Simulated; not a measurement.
**Sn3Se and its elements: formation energy from the elements in Python**

Is Sn3Se stable against its elements? Aim: a formation energy from the elements, for Sn3Se and its elements, run from a script.

All numbers are computed with an electronic-structure code, driven from Python. Level of theory: DFT PBEsol, plane waves, PAW.

**What was measured.**

Gray tin (α-Sn): measured properties of the diamond-structure phase

In gray tin each atom is bound covalently to four tetrahedral neighbours in the diamond structure (Fd-3m), and reference works give a cubic lattice constant of 6.4892 Å at room temperature [4] and a density of 5.75 g/cm³ [7]. This open structure is the stable one only below the transition to metallic white tin at 286.2 K, so gray tin at room temperature is metastable.

The two phases lie close in energy. Forming gray tin from white tin at the transition has a compiled enthalpy of −2.25 kJ/mol [2]. That figure includes the thermal and zero-point energies of both phases, whose difference is not negligible beside so small a quantity, and it should not be equated with a static energy difference.

The lattice vibrations were measured on a bulk crystal at 90 K by inelastic neutron scattering, and the frequencies are quoted here from a compilation. The optical mode at Γ lies at 6.00 ± 0.06 THz [1]. At X the modes are TA 1.25 ± 0.06, LA/LO 4.67 ± 0.06 and TO 5.51 ± 0.08 THz; at L they are TA 1.00 ± 0.04, LA 4.15 ± 0.04, LO 4.89 ± 0.08 and TO 5.74 ± 0.12 THz [1]. The compiled molar heat capacity at constant pressure is 19.09 J/(mol K) at 100 K [1] and 25.656 J/(mol K) at the transition [2]. A compiled standard entropy of 44.8 J/(mol K) [8] is slightly above the usual value, near 44.

The bonding leaves no gap between filled and empty states: the compiled band gap at 300 K is 0.0 eV [6], as expected of a zero-gap semimetal. The light electron at Γ8 has a density-of-states mass of 0.0236 ± 0.0002 m₀ at 1.3 K [10]. Interband magnetoreflection gives hole masses of 0.195 m₀ at Γ8 and 0.058 m₀ at Γ7 [10]. Infrared reflectance at room temperature gives a high-frequency dielectric constant of 24 [9].

At higher energies, reflectance shows a valence-band splitting of 0.47 eV in the E1 peak [14]. The same compilation places the X4 to X1 transition at 3.5 eV at room temperature [14], but this is an old assignment of the E2 peak, and the number is safer as a peak position than as a level separation at X.

One value comes from a strained film. For 20 nm of α-Sn grown by molecular-beam epitaxy on InSb(100), under about 0.22 % in-plane compression, conversion electron Mössbauer spectroscopy at room temperature gives a ¹¹⁹Sn isomer shift of 2.13 ± 0.01 mm/s relative to SnO₂ [5]. The α-Sn peak dominates the spectra, with a small SnO₂ peak beside it [5].

Some values filed under gray tin belong to white tin and are no test of the diamond structure. Among them are the superconducting critical temperature of 3.722 ± 0.001 K [13], the resistivity of 11.4 × 10⁻⁶ Ω cm at 20 °C [11] and the sublimation enthalpy of 301.2 ± 1.7 kJ/mol at 298.15 K [3]. A linear expansion coefficient of 21.2 × 10⁻⁶ /K at room temperature [12] probably belongs there too, since gray tin expands far less.

Sources

[1] a printed reference work, on heat capacities and phonon frequencies of group IV semiconductors
[2] a printed reference work, on thermodynamic properties of polymorphic elements and minerals
[3] a printed reference work, on standard thermochemical values of elements and compounds
[4] a printed reference work, on crystal structure and properties of common semiconductors
[5] "Structural and electronic properties of the pure and stable elemental 3D topological Dirac semimetal $\alpha$-Sn" (2019, arXiv:1912.01470)
[6] a printed reference work, on band gaps and properties of common semiconductors
[7] a printed reference work, on properties of elemental and III-V semiconductors
[8] a printed reference work, on standard thermodynamic properties of inorganic and organic substances
[9] a printed reference work, on dielectric, optical and structural data of semiconductors
[10] a printed reference work, on effective masses and transport in group IV semiconductors
[11] a printed reference work, on electrical resistivities of metals, alloys and insulators
[12] a printed reference work, on dielectric and thermal expansion data for electronic materials
[13] a printed reference work, on critical temperatures and properties of superconducting elements
[14] a printed reference work, on interband reflectance and modulation spectroscopy of semiconductors

The values used for the comparison:

A printed reference work (textbook) reports, for a bulk crystal of Sn at 300 K: lattice constant a 6.4892 Å.

How close the calculation comes is told at the end.

### 1 The structure

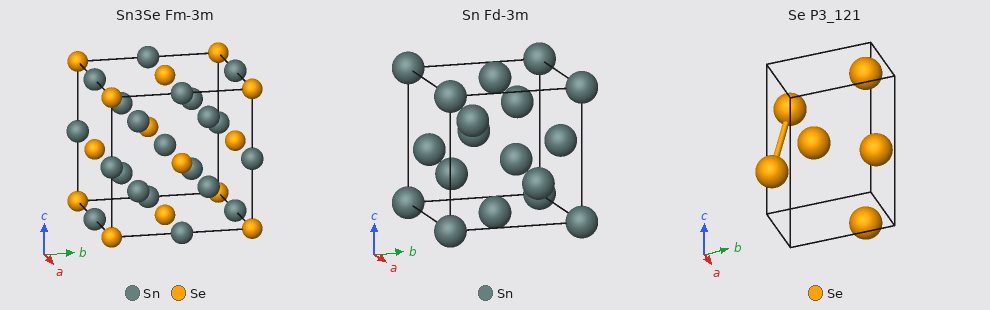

The starting structures, one conventional cell each, each at its own scale.

The script reads sn3se_sn3se.extxyz:

```xyz
4
Lattice="0.0 3.733138 3.733138 3.733138 0.0 3.733138 3.733138 3.733138 0.0" Properties=species:S:1:pos:R:3 pbc="T T T"
Sn    1.86656900    1.86656900    1.86656900
Sn    5.59970700    5.59970700    5.59970700
Sn    3.73313800    3.73313800    3.73313800
Se    0.00000000    0.00000000    0.00000000
```

The script reads sn3se_sn.vasp:

```text
Sn
1.0
   0.00000000    3.23334280    3.23334280
   3.23334280    0.00000000    3.23334280
   3.23334280    3.23334280    0.00000000
Sn
2
Direct
   0.00000000    0.00000000    0.00000000
   0.25000000    0.25000000    0.25000000
```

Input file sn3se_se.cif:

```cif
data_Se
_cell_length_a 4.366200
_cell_length_b 4.366200
_cell_length_c 4.953600
_cell_angle_alpha 90.00000
_cell_angle_beta 90.00000
_cell_angle_gamma 120.00000
_symmetry_space_group_name_H-M 'P 1'
_symmetry_Int_Tables_number 1
loop_
_symmetry_equiv_pos_as_xyz
'x, y, z'
loop_
_atom_site_label
_atom_site_type_symbol
_atom_site_fract_x
_atom_site_fract_y
_atom_site_fract_z
Se1 Se    0.225400    0.000000    0.333333
Se2 Se    0.000000    0.225400    0.666667
Se3 Se    0.774600    0.774600    0.000000
```

### 2 The code

Contents of run_formation.py:

```python
'''Formation energy of Sn3Se from the elements, after relaxing cells and atoms.'''

from collections import Counter

import dft as az
from ase.io import read
import numpy as np


def run_phase(name, crystal):
    calc = (
        crystal.calculation()
        .functional('pbesol')
        .basis(630, density_ratio=4)
        .scf(tolerance=1e-08)
        .kpoints(spacing=0.26)
        .occupations('cold', width=0.05)
        .stress()
    )
    calc = calc.relax(force_tolerance=0.03, max_steps=60, cell=True)
    return calc.run()


def counts(outcome):
    return Counter(site.symbol for site in outcome.lattice.sites)

def formation_energy(outcome, mu):
    n = counts(outcome)
    return (outcome.report['energy_sigma0_ev'] - sum(k * mu[element] for element, k in n.items())) / sum(n.values())


def volume_per_atom(outcome):
    return abs(np.linalg.det(outcome.lattice.cell_ang)) / len(outcome.lattice.sites)

phases = {}
sn3se = az.Crystal.from_extxyz('sn3se_sn3se.extxyz')
phases['Sn3Se'] = sn3se
atoms = read('sn3se_sn.vasp', format='vasp')
sn = az.Crystal.from_ase(atoms)
phases['Sn'] = sn
atoms = read('sn3se_se.cif')
se = az.Crystal.from_ase(atoms)
phases['Se'] = se

done = {name: run_phase(name, crystal) for name, crystal in phases.items()}

# energy of one atom in its reference phase
references = {'Sn': 'Sn', 'Se': 'Se'}
mu = {element: done[name].report['energy_sigma0_ev'] / len(done[name].lattice.sites) for element, name in references.items()}

target = done['Sn3Se']
heat = formation_energy(target, mu)
for element, value in mu.items():
    print(f'mu({element}) = {value:.4f} eV from {references[element]}, {volume_per_atom(done[references[element]]):.2f} A^3/atom')
print(f'formation energy of Sn3Se: {heat:.4f} eV/atom = {96.4853 * heat:.1f} kJ/mol of atoms')
```

### 3 The calls as engine input

The engine receives this input (first run):

```yaml
crystal:
  lattice:
    - [0.0, 3.733138, 3.733138]
    - [3.733138, 0.0, 3.733138]
    - [3.733138, 3.733138, 0.0]
  atoms:
    - { symbol: Sn, position: [0.25, 0.25, 0.25] }
    - { symbol: Sn, position: [0.7500000000000001, 0.7500000000000001, 0.7500000000000001] }
    - { symbol: Sn, position: [0.5, 0.5, 0.5] }
    - { symbol: Se, position: [0.0, 0.0, 0.0] }
basis:
  ecutwfc: 630.0
  ecutrho_ratio: 4
kpoints:
  mp_grid:
    kspacing: 0.26
hamiltonian:
  xc: pbesol
scf:
  convergence:
    dr2_threshold: 1.0e-08
  occupations:
    method: cold
    width: 0.05
relax:
  f_tol: 0.03
  max_steps: 60
  cell: {}
output:
  stress: true
```

### 4 Running it

Started as:

```
> python run_formation.py
```

Log:

```text
DeckWarning: relax.cell: scf.convergence.dr2_threshold = 1e-8 eV is looser than the 4e-10 eV advised for a relaxation that steers and ends on the stress (1e-10 eV for each atom of the cell: 4). What an SCF threshold leaves in a stress goes as its square root, and in the free energy as the threshold itself, and one [...]
DeckWarning: the atoms were moved onto the symmetric positions of the space group found under crystal.symmetry.tolerance 1.0e-5 (fractional; no operation is sought that the atoms, as they stand in a round, miss by more than twice it, and no atom is moved by as much as it), and the run uses the moved positions. Before [...]
mu(Sn) = -5949.7457 eV from Sn, 35.00 A^3/atom
mu(Se) = -5424.2078 eV from Se, 24.12 A^3/atom
formation energy of Sn3Se: -0.0284 eV/atom = -2.7 kJ/mol of atoms
```

(Warnings from the package without file and line, shortened, repeats left out.)

Wall time 47 s (1 thread of Intel Xeon 6975P-C (Granite Rapids), shared host); peak memory 0.61 GiB.

### 5 What changed from run to run

The engine's inputs for the other runs:

Run 2, against run 1:

```diff
@@ -3,3 +3,3 @@
-    - [0.0, 3.733138, 3.733138]
-    - [3.733138, 0.0, 3.733138]
-    - [3.733138, 3.733138, 0.0]
+    - [0.0, 3.2333428, 3.2333428]
+    - [3.2333428, 0.0, 3.2333428]
+    - [3.2333428, 3.2333428, 0.0]
@@ -6,0 +7 @@
+    - { symbol: Sn, position: [0.0, 0.0, 0.0] }
@@ -8,3 +8,0 @@
-    - { symbol: Sn, position: [0.7500000000000001, 0.7500000000000001, 0.7500000000000001] }
-    - { symbol: Sn, position: [0.5, 0.5, 0.5] }
-    - { symbol: Se, position: [0.0, 0.0, 0.0] }
```

Run 3, against run 1:

```diff
@@ -3,3 +3,3 @@
-    - [0.0, 3.733138, 3.733138]
-    - [3.733138, 0.0, 3.733138]
-    - [3.733138, 3.733138, 0.0]
+    - [4.3662, 0.0, 0.0]
+    - [-2.183099999999999, 3.781240118003616, 0.0]
+    - [0.0, 0.0, 4.9536]
@@ -7,4 +7,3 @@
-    - { symbol: Sn, position: [0.25, 0.25, 0.25] }
-    - { symbol: Sn, position: [0.7500000000000001, 0.7500000000000001, 0.7500000000000001] }
-    - { symbol: Sn, position: [0.5, 0.5, 0.5] }
-    - { symbol: Se, position: [0.0, 0.0, 0.0] }
+    - { symbol: Se, position: [0.22540000000000002, 0.0, 0.333333] }
+    - { symbol: Se, position: [-5.613348991758244e-18, 0.2254, 0.666667] }
+    - { symbol: Se, position: [0.7746, 0.7746, 0.0] }
```

### 6 The engine's runs

One row for each of the 3 runs:

| run | system | space group at the end | energy (eV/atom) | from the elements (meV/atom) | final volume (Å³/atom) | pressure (GPa) | SCF cycles in all | CPU time (s) |
| --- | --- | --- | --- | --- | --- | --- | --- | --- |
| 1 | Sn3Se (4 atoms) | Fm-3m | -5818.3896 | -28.4 | 24.44 | 0.00 | 27 | 13 |
| 2 | Sn (2 atoms) | Fd-3m | -5949.7457 | 0.0 | 35.00 | -0.05 | 19 | 4.2 |
| 3 | Se (3 atoms) | P3_121 | -5424.2078 | 0.0 | 24.12 | 0.01 | 39 | 29 |

Energies are extrapolated to zero smearing width, as in the script. Totals carry meaning only in balanced differences at one level of theory.

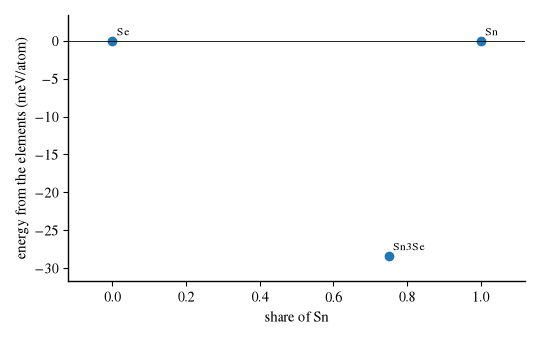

Energy from the elements against composition.

### 7 How the relaxation of run 1 went

Relaxation path:

```
step  energy from step 1 (eV/cell)  largest force component (eV/Å)  pressure (GPa)  volume (Å³)
   1                        0.0000                          0.0000           -3.28       104.05
   2                       -0.0615                          0.0000            1.31        95.78
   3                       -0.0694                          0.0000           -0.16        98.01
   4                       -0.0696                          0.0000            0.00        97.77
   5                       -0.0695                          0.0000            0.00        97.77
```

Step 1 is the start.

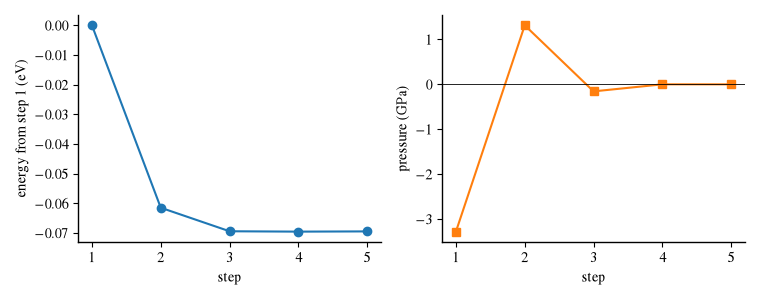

Energy and pressure along the relaxation.

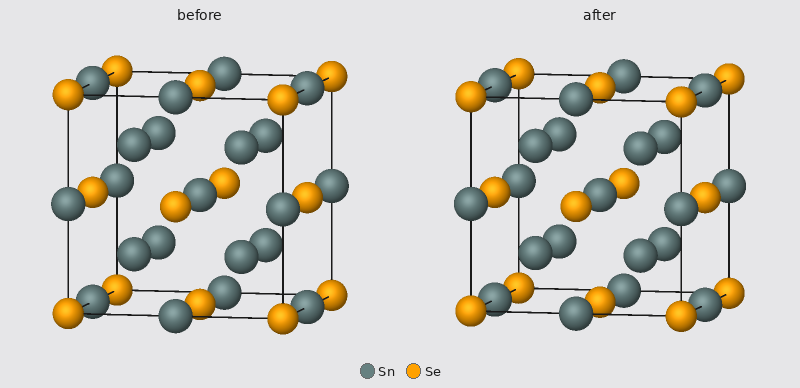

Before and after, at one scale.

Lengths and angles in the start's conventional setting:

|  | before | after | change |
| --- | --- | --- | --- |
| a (Å) | 7.466 | 7.313 | -2.1 % |
| b (Å) | 7.466 | 7.313 | -2.1 % |
| c (Å) | 7.466 | 7.313 | -2.1 % |
| volume (Å³/atom) | 26.01 | 24.44 | -6.0 % |
| shortest distance (Å) | 3.233 | 3.167 | -2.1 % |
| space group (0.01 Å) | Fm-3m | Fm-3m | same |

The run keeps the 48 symmetry operations of the start, so it could not have lowered the symmetry.

### 8 Path of the relaxation of run 2

The steps of the relaxation:

| step | energy from step 1 (eV/cell) | largest force component (eV/Å) | pressure (GPa) | volume (Å³) |
| --- | --- | --- | --- | --- |
| 1 | 0.0000 | 0.0000 | 1.54 | 67.61 |
| 2 | -0.0069 | 0.0000 | -0.82 | 71.35 |
| 3 | -0.0107 | 0.0000 | -0.05 | 70.00 |
| 4 | -0.0107 | 0.0000 | -0.05 | 70.00 |

Step 1 is the start.

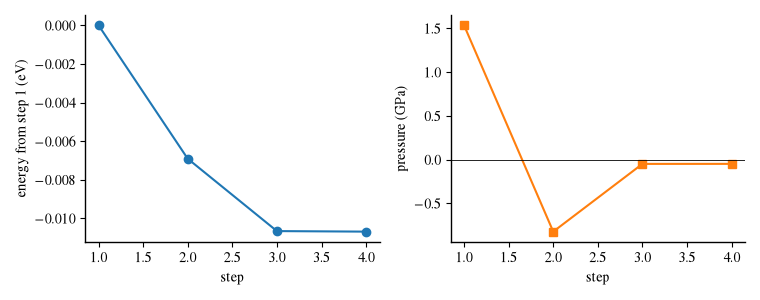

Energy and pressure along the relaxation.

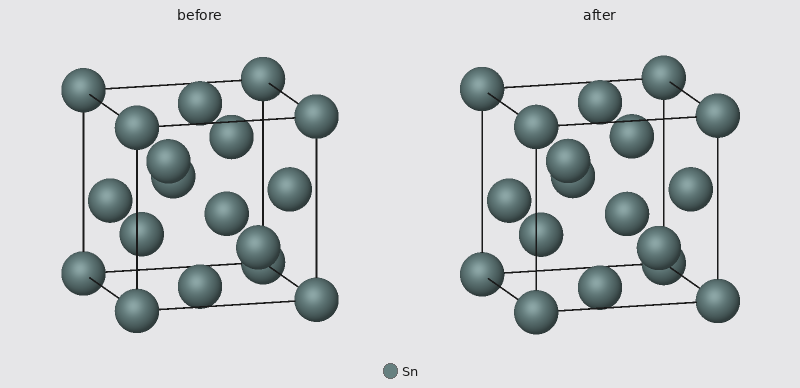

Before and after, at one scale. The change is too small to see at this scale.

Lengths and angles in the start's conventional setting:

|  | before | after | change |
| --- | --- | --- | --- |
| a (Å) | 6.467 | 6.542 | +1.2 % |
| b (Å) | 6.467 | 6.542 | +1.2 % |
| c (Å) | 6.467 | 6.542 | +1.2 % |
| volume (Å³/atom) | 33.80 | 35.00 | +3.5 % |
| shortest distance (Å) | 2.800 | 2.833 | +1.2 % |
| space group (0.01 Å) | Fd-3m | Fd-3m | same |

Forces and stress were held to the start's 48 operations: a distortion of lower symmetry was not tested.

### 9 Summary of results

| quantity | value |
| --- | --- |
| formation energy | -0.0284 eV/atom |
| runs compared | 3 |
| energy of Sn3Se (run 1) from the elements | -28 meV/atom |

What this shows: The formation energy is negative: it is stable against its elements at zero temperature, which says nothing yet of competing compounds. The formation energy is -0.028 eV an atom (-2.7 kJ per mole of atoms), so Sn3Se lies below the reference phases, by an amount within the functional's error. In run 1, the volume shrank by 6.0 % over 3 moves, and the space group stayed Fm-3m. Against the measured lattice constant a of Sn, 6.4892 Å (300 K; a printed reference work (textbook)), the calculated 6.542 Å is off by +0.8 %. That is the cell relaxed with PBEsol, without thermal expansion or zero-point motion. In run 2, over 2 moves the cell grew by 3.5 % in volume, and the space group stayed Fd-3m. Notes:
- The settings weren't tested for convergence.
- For the metals among these phases the mesh is modest: their energies are good to some meV an atom at best.
- The cells come from databases of deposited and of computed structures, and not all need be stable phases.
- The compound is the structure given, not necessarily its lowest; energies are at zero temperature, with no correction for gases. A semilocal functional's error on such energies is often 0.05 to 0.1 eV an atom, and 0.1 to 0.3 eV against gases such as O2 or F2.
